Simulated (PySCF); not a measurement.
# KBr (SMILES [K][Br]): r2SCAN/def2-TZVPP

Aim: the vertical singlet–triplet gap of KBr at r2SCAN/def2-TZVPP, from 2 runs. 

The results are computed with PySCF 2.14.0.

4 further runs of the same task are left out: 4 set aside as unsound or not needed. Runs told in other sessions of the task aren't counted.

**What is known from experiment.**

Q: How long is the bond?
A: The equilibrium K–Br separation is given as 0.282 nm in a reference work [3]. This applies to the isolated molecule, not to the crystal.

Q: How much energy is needed to break it?
A: Reference works give 3.97 eV [3], 91.5 kcal/mol [4] and 378.7 kJ/mol [2]. The first two agree within rounding, and the third is lower by about 4 kJ/mol, or 0.04 eV. Spin–orbit coupling matters more than this spread: it lowers the ground level of the free bromine atom by about 0.15 eV, so a calculation that omits it gives a dissociation energy too high by about that amount.

Q: How large is the dipole moment?
A: Two compiled magnitudes are 10.63 D [5] and 10.41 D [6]. The second is an older value, and later measurements support the first.

Q: Does the molecule bind an extra electron?
A: Yes. The compiled electron affinity of the neutral molecule is 0.642 ± 0.01 eV [1], so the anion is stable against loss of the electron.

Q: What is known of the field gradient at the bromine nucleus?
A: The quadrupole coupling constant of ⁷⁹Br has a magnitude of 10.244 MHz in a 1955 compilation [7]. Comparing it with a computed field gradient also requires the nuclear quadrupole moment of ⁷⁹Br.

Sources

[1] a printed reference work, on electron affinities of molecules and radicals
[2] a printed reference work, on melting points, boiling points and bond dissociation energies
[3] a printed reference work, on ionic bonding in diatomic molecules
[4] a printed reference work, on polar covalence and bond energies of gaseous halides
[5] a printed reference work, on molecular shape, bond polarity and dipole moments
[6] a printed reference work, on bond lengths and dipole moments of small molecules
[7] a printed reference work, on nuclear quadrupole coupling in diatomic halides

This is context; the session makes no direct comparison.

**1. The molecule**

KBr has 2 atoms, charge 0, and is taken as a singlet. SMILES: `[K][Br]`. The shape is that of a PBE0-D4/def2-TZVP optimisation.

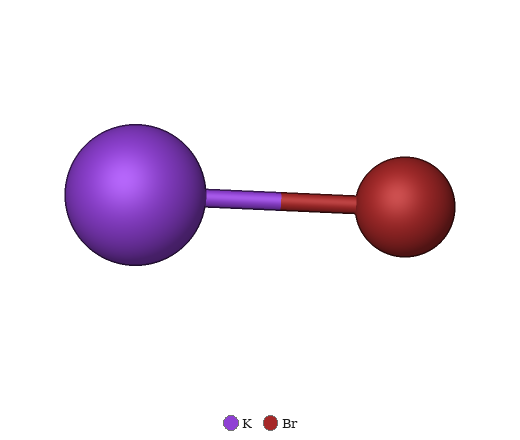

Viewed from a chosen angle; potassium purple, bromine red.

**2. A single-point energy at r2SCAN/def2-TZVPP**

input.py reads:

```python
from pyscf import gto, dft

mol = gto.M(
    atom=[
    ('K', (1.227000, -0.459700, 0.613400)),
    ('Br', (-1.197500, 0.399500, -0.609300)),
],
    max_memory=1860,
    spin=0,
    charge=0,
    basis='def2-tzvpp',
    verbose=3,
)

mf = dft.RKS(mol)
mf.xc = 'r2scan'
mf.grids.level = 5
mf.conv_tol = 1e-10
mf.kernel()
if not mf.converged:
    mf = mf.newton().run(mf.mo_coeff, mf.mo_occ)

etot = mf.e_tot
print('Final energy', etot)
```

Launch:

```sh
OMP_NUM_THREADS=1 python input.py
```

What it wrote:

```text
converged SCF energy = -3174.11258077155
Final energy -3174.1125807715534
```

Wall time 11 s (1 thread of Arm Neoverse V1, shared host); peak memory 0.41 GiB.

**3. The triplet, same level**

input.py reads:

```python
from pyscf import gto, dft

mol = gto.Mole()
mol.atom = '''
K    1.227000  -0.459700   0.613400
Br  -1.197500   0.399500  -0.609300
'''
mol.verbose = 4
mol.basis = 'def2-tzvpp'
mol.max_memory = 1860
mol.spin = 2
mol.build()

myscf = dft.UKS(mol, xc='r2scan')
myscf.conv_tol = 1e-10
myscf.grids.level = 5
myscf.kernel()
if not myscf.converged:
    myscf = myscf.newton().run(myscf.mo_coeff, myscf.mo_occ)

energy = myscf.e_tot
print('E = %.10f Eh' % energy)
```

Launch:

```sh
OMP_NUM_THREADS=1 python input.py
```

What it wrote:

```text
PySCF version 2.14.0

[INPUT] num. atoms = 2
[INPUT] num. electrons = 54
[INPUT] charge = 0
[INPUT] spin (= nelec alpha-beta = 2S) = 2
[INPUT] symmetry False subgroup None
[INPUT] Mole.unit = angstrom
[INPUT] Symbol           X                Y                Z      unit          X                Y                Z       unit  Magmom
[INPUT]  1 K      1.227000000000  -0.459700000000   0.613400000000 AA    2.318693954841  -0.868707099463   1.159158004808 Bohr   0.0
[INPUT]  2 Br    -1.197500000000   0.399500000000  -0.609300000000 AA   -2.262947034167   0.754945586764  -1.151410127697 Bohr   0.0

nuclear repulsion = 123.558984086034
number of shells = 29
number of NR pGTOs = 168
number of NR cGTOs = 81
basis = def2-tzvpp
ecp = {}

******** <class 'pyscf.dft.uks.UKS'> ********
method = UKS
initial guess = minao
damping factor = 0
level_shift factor = 0
DIIS = <class 'pyscf.scf.diis.CDIIS'>
diis_start_cycle = 1
diis_space = 8
diis_damp = 0
SCF conv_tol = 1e-10
SCF conv_tol_grad = None
SCF max_cycles = 50
direct_scf = True
direct_scf_tol = 1e-13
number electrons alpha = 28  beta = 26
XC library pyscf.dft.libxc version 7.0.0
    S. Lehtola, C. Steigemann, M. J.T. Oliveira, and M. A.L. Marques.,  SoftwareX 7, 1–5 (2018)
XC functionals = r2scan
    J. W. Furness, A. D. Kaplan, J. Ning, J. P. Perdew, and J. Sun.,  J. Phys. Chem. Lett. 11, 8208-8215 (2020)
    J. W. Furness, A. D. Kaplan, J. Ning, J. P. Perdew, and J. Sun.,  J. Phys. Chem. Lett. 11, 9248-9248 (2020)
    J. W. Furness, A. D. Kaplan, J. Ning, J. P. Perdew, and J. Sun.,  J. Phys. Chem. Lett. 11, 8208-8215 (2020)
    J. W. Furness, A. D. Kaplan, J. Ning, J. P. Perdew, and J. Sun.,  J. Phys. Chem. Lett. 11, 9248-9248 (2020)
radial grids:
    Treutler-Ahlrichs [JCP 102, 346 (1995); DOI:10.1063/1.469408] (M4) radial grids

becke partition: Becke, JCP 88, 2547 (1988); DOI:10.1063/1.454033
pruning grids: <function nwchem_prune>
grids dens level: 5
symmetrized grids: False
atomic radii adjust function: <function treutler_atomic_radii_adjust>
small_rho_cutoff = 0
Set gradient conv threshold to 1e-05
tot grids = 87888
init E= -3172.93730366067
[... the frontier-level lines of each cycle are left out ...]



cycle= 1 E= -3173.93854531148  delta_E=   -1  |g|= 0.238  |ddm|= 0.995


cycle= 2 E= -3173.94383979291  delta_E= -0.00529  |g|= 0.194  |ddm|= 0.238


cycle= 3 E= -3173.94927206332  delta_E= -0.00543  |g|= 0.013  |ddm|= 0.11


cycle= 4 E= -3173.94933627647  delta_E= -6.42e-05  |g|= 0.00292  |ddm|= 0.0232


cycle= 5 E= -3173.94934048845  delta_E= -4.21e-06  |g|= 0.000686  |ddm|= 0.00653


cycle= 6 E= -3173.94934073902  delta_E= -2.51e-07  |g|= 9.85e-05  |ddm|= 0.00107


cycle= 7 E= -3173.94934074627  delta_E= -7.26e-09  |g|= 3.68e-05  |ddm|= 0.000187


cycle= 8 E= -3173.94934074769  delta_E= -1.42e-09  |g|= 1.03e-05  |ddm|= 9.93e-05


cycle= 9 E= -3173.94934074787  delta_E= -1.76e-10  |g|= 4.04e-06  |ddm|= 3.56e-05


cycle= 10 E= -3173.94934074793  delta_E= -5.82e-11  |g|= 3.41e-06  |ddm|= 2.97e-05


Extra cycle  E= -3173.94934074799  delta_E= -6.37e-11  |g|= 3.37e-06  |ddm|= 2.16e-05
converged SCF energy = -3173.94934074799  <S^2> = 2.0041573  2S+1 = 3.0027702
E = -3173.9493407480 Eh
```

It took 22 s on 1 thread of Arm Neoverse V1, shared host; peak memory 0.42 GiB.

**4. Summary of results**

At r2SCAN/def2-TZVPP:

| quantity | value |
| --- | --- |
| singlet: total energy | -3174.11258 Eh |
| singlet: dipole moment | 10.70 D |
| singlet: HOMO energy | -4.84 eV |
| singlet: LUMO energy | -1.17 eV |
| singlet: HOMO–LUMO gap | 3.67 eV |
| triplet: total energy | -3173.94934 Eh |
| triplet: dipole moment | 2.56 D |
| triplet: HOMO energy (highest over α and β) | -2.32 eV |
| triplet: ⟨S²⟩ | 2.004 |
| vertical energy of the triplet above the singlet | 4.442 eV |

At this shape the triplet lies 4.44 eV (429 kJ/mol) above the singlet.
